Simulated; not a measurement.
**HO2 (hydroperoxy) at 6 levels**

We compute a comparison of 6 runs (UBLYP/STO-3G, RPA@PBE/STO-3G, UMP2/STO-3G, UBCCD(T)/STO-3G, UCCSDT(Q)/STO-3G, UCCSDTQ/STO-3G) of HO2 (hydroperoxy). 

The calculation is run with an electronic-structure code.

51 further runs of the same task are left out: 16 that didn't finish, 35 set aside as unsound or not needed.

**Experimental background.**

Laser magnetic resonance on the gaseous radical gives the rotational constants. An early determination, taken from a reference work, has A = 20.358 ± 0.003 cm⁻¹, B = 1.1179 ± 0.0008 cm⁻¹ and C = 1.0567 ± 0.0005 cm⁻¹ [3].

Matrix-isolation spectroscopy gives the vibrational fundamentals. A reference work lists the O–H stretch at 3414 cm⁻¹, the bend at 1389 cm⁻¹ and the O–O stretch at 1101 cm⁻¹ [8]. Infrared spectra of carbon-doped solid argon at 10 K, irradiated with vacuum-ultraviolet light, show a band at 1388.5 cm⁻¹ that is assigned to HOO and labelled ν₁ [7]. Its position is that of the bend, usually numbered ν₂. The O–H stretch needs the most care in a comparison: a harmonic calculation on the free molecule should lie higher by roughly 250 cm⁻¹, mostly through anharmonicity, with a matrix shift of some 20 cm⁻¹ included.

Electron spectroscopy of the gas gives a vertical ionisation energy of 11.5 eV for the outermost valence shell [1]. Another reference work gives a first ionisation energy of 11.35 ± 0.01 eV [2]. The lower figure is what would be expected of an adiabatic threshold, so the two need not conflict.

Thermochemical compilations give the enthalpy of formation of the gas from the elements. One evaluation has 15.2 kJ/mol at 0 K and 12.3 kJ/mol at 298 K [4]. An older 298 K value of 13.8 ± 3.3 kJ/mol [6] agrees with the latter within its uncertainty, whereas another old value, 22.2 ± 8 kJ/mol [5], is too high. Zero-point motion raises the 0 K enthalpy by roughly 15 kJ/mol over a purely electronic reaction energy, because the radical holds more zero-point energy than the H₂ and O₂ from which it is formed.

Sources

[1] a printed reference work, on molecular photoionization in astrophysics and aeronomy
[2] a printed reference work, on ionisation energies of gas-phase atoms and small molecules
[3] a printed reference work, on laser magnetic resonance spectra of gaseous free radicals
[4] a printed reference work, on gas-phase enthalpies of formation of atmospheric species
[5] a printed reference work, on heats of formation of free radicals
[6] a printed reference work, on standard thermodynamic properties of minerals and gases
[7] "Laboratory experiments on the low temperature formation of carbonaceous grains in the ISM" (2017, arXiv:1710.08445)
[8] a printed reference work, on vibrational frequencies of small inorganic molecules

The runs below aren't set against these values.

### Step 1. The molecule

The species is HO2 (3 atoms), meant as a doublet with charge 0. SMILES: `[O]O`. The O2–O1 distance was set to 1.954 Å, away from the relaxed value. At this shape a bond of the SMILES string is far longer than usual.

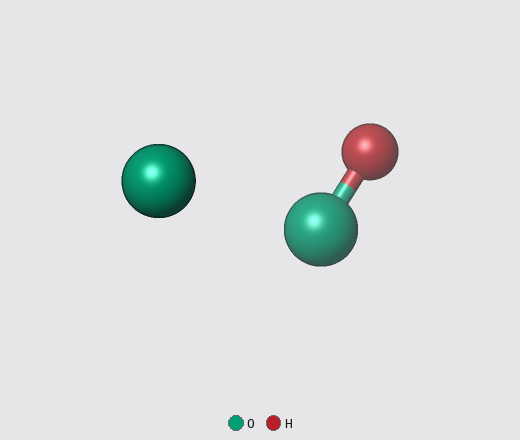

The structure, seen from a chosen angle (oxygen teal, hydrogen red).

### Step 2. A single-point energy at UBLYP/STO-3G (run 1)

Contents of molecule.yaml:

```yaml
basis:
  gaussian:
    orbitals: STO-3G
crystal:
  periodic: [false, false, false]
  atoms:
    - {symbol: O, position_ang: [-0.429789, 1.594586, -0.057028]}
    - {symbol: O, position_ang: [-0.239810, -0.346560, -0.168450]}
    - {symbol: H, position_ang: [0.606270, -0.600950, 0.262620]}
magnetization:
  spin_polarized: true
  initial_magnetization: 1
hamiltonian:
  xc: {name: BLYP}
accuracy: high
```

Run with:

```
dft run molecule.yaml --threads 1 --pin off --max-ram 2610MiB --events-out events.jsonl --progress --plain --runs-dir runs
```

The program printed:

```text
Warning: RAYON_NUM_THREADS=1 ignored (pool sized by the plan → 1); use --threads N
Functional definition: BLYP
  name "BLYP"
  parameter beta = 0.0042
  parameter a = 0.04918
  parameter b = 0.132
  parameter c = 0.2533
  parameter d = 0.349
  exchange = b88_x(beta = beta)
  correlation = lyp_c(a = a, b = b, c = c, d = d)
167 factors; integrals over basis functions are off by at most 4.9e-8 eV
mean field evaluation 1: about -4045.8087 eV, gradient 4.1e0 eV
mean field evaluation 2: about -4045.1657 eV, gradient 1.1e1 eV
mean field evaluation 4: about -4046.0010 eV, gradient 3.2e0 eV
mean field evaluation 8: about -4046.1491 eV, gradient 2.4e-1 eV
mean field evaluation 16: about -4046.1307 eV, gradient 5.1e-3 eV
mean field evaluation 32: about -4046.1307 eV, gradient 1.7e-7 eV
mean field evaluation 64: about -4044.8506 eV, gradient 3.2e-7 eV
mean field evaluation 96: about -4046.1263 eV, gradient 1.2e-1 eV
mean field evaluation 128: about -4045.4703 eV, gradient 8.5e0 eV
mean field evaluation 160: about -4045.2868 eV, gradient 2.8e-1 eV
mean field -4046.13065845 eV, -148.6925591323 hartree, gradient 4.3e-9 eV, S^2 1.066824; 13 other end points of the search recorded, 0 dependent functions left out
reference -4046.13068316 eV, -148.6925600401 hartree; 9, 8 occupied and 2, 3 virtual orbitals, 167 factors
Total energy: -4046.13068316 eV, -148.6925600401 hartree
```

Run time: 3.6 s. Hardware: 1 thread of Arm Neoverse V2, shared host; peak memory 0.091 GiB.

### Step 3. The energy at RPA@PBE/STO-3G (run 2)

Contents of in.yaml:

```yaml
crystal:
  periodic: [false, false, false]
  atoms:
    - {symbol: O, position_ang: [-0.429789, 1.594586, -0.057028]}
    - {symbol: O, position_ang: [-0.239810, -0.346560, -0.168450]}
    - {symbol: H, position_ang: [0.606270, -0.600950, 0.262620]}
basis:
  gaussian: {orbitals: STO-3G}
magnetization: {spin_polarized: true, initial_magnetization: 1}
hamiltonian: {xc: pbe}
correlation: {method: rpa, frozen_orbitals: {H: 0, O: 1}}
accuracy: high
```

Run with:

```
dft run in.yaml --threads 1 --pin off --max-ram 2610MiB --events-out events.jsonl --progress --plain --runs-dir runs
```

The program printed (excerpt; [...] marks lines left out):

```text
Warning: RAYON_NUM_THREADS=1 ignored (pool sized by the plan → 1); use --threads N
Functional definition: PBE
  name "PBE"
[...]
167 factors; integrals over basis functions are off by at most 4.9e-8 eV
[...]
mean field -4042.97666510 eV, -148.5766520143 hartree, gradient 2.5e-8 eV, S^2 1.103928; 12 other end points of the search recorded, 0 dependent functions left out
2 core orbitals not correlated: weight in the atoms' cores, before any rotation towards them, 1.000 or more for the frozen orbitals, at most 0.000 for the correlated occupied ones
reference -4027.74603412 eV, -148.0169366497 hartree; 7, 6 occupied and 2, 3 virtual orbitals, 167 factors
Total energy: -4034.10659921 eV, -148.2506831054 hartree
```

It took 4.2 s on 1 thread of Arm Neoverse V2, shared host; peak memory 0.096 GiB.

Runs 3 to 5 aren't shown in full; the table further down has their settings and results.

### Step 4. A single-point energy at UCCSDTQ/STO-3G (run 6)

Edit molecule.yaml of step 2 so:

```diff
@@ -12,4 +12,7 @@
   initial_magnetization: 1
-hamiltonian:
-  xc: {name: BLYP}
+correlation:
+  method: ccsdtq
+  frozen_orbitals: {H: 0, O: 1}
 accuracy: high
+scf:
+  omitted_lower_state_checks: [cluster_reference, increment]
```

Run with:

```
dft run molecule.yaml --threads 1 --pin off --max-ram 2610MiB --events-out events.jsonl --progress --plain --runs-dir runs
```

The program printed:

```text
Warning: RAYON_NUM_THREADS=1 ignored (pool sized by the plan → 1); use --threads N
[... 20 lines left out ...]
2 core orbitals not correlated: weight in the atoms' cores, before any rotation towards them, 1.000 or more for the frozen orbitals, at most 0.000 for the correlated occupied ones
[... 104 lines left out ...]
Total energy: -4033.03572641 eV, -148.2113292557 hartree
Checks for a lower state left out: cluster_reference, increment
```

Run time: 23 s. Hardware: 1 thread of Arm Neoverse V2, shared host; peak memory 0.19 GiB.

### Step 5. All runs side by side

```
run             level  frozen core orbitals  energy (Eh)   ⟨S²⟩  wall time
  1      UBLYP/STO-3G                     –  -148.692560  1.067      3.6 s
  2    RPA@PBE/STO-3G                     2  -148.250683  1.104      4.2 s
  3       UMP2/STO-3G                     2  -148.186580  1.662     0.26 s
  4   UBCCD(T)/STO-3G                     2  -148.210579  1.662     0.38 s
  5  UCCSDT(Q)/STO-3G                     2  -148.211303  1.662      0.8 s
  6    UCCSDTQ/STO-3G                     2  -148.211329  1.662       23 s
```

### Step 6. What came out

| quantity | value |
| --- | --- |
| run 6: total energy | -148.21133 Eh |
| run 6: correlation energy (2 core orbitals frozen) | -43.2 mEh |
| run 6: ⟨S²⟩ of the reference determinant | 1.662 |
| run 6: T1 diagnostic | 0.052 |

In runs 1, 2, 3, 4, 5, 6 the basis is minimal, so the values are rough. Spin contamination of the reference: run 3 ⟨S²⟩ = 1.66, run 4 ⟨S²⟩ = 1.66, run 5 ⟨S²⟩ = 1.66, run 6 ⟨S²⟩ = 1.66, run 2 ⟨S²⟩ = 1.10, run 1 ⟨S²⟩ = 1.07. Where it is this large, the reference is a mixture of spin states, and values that rest on it are in doubt. All runs together took 32 s, the longest 23 s.
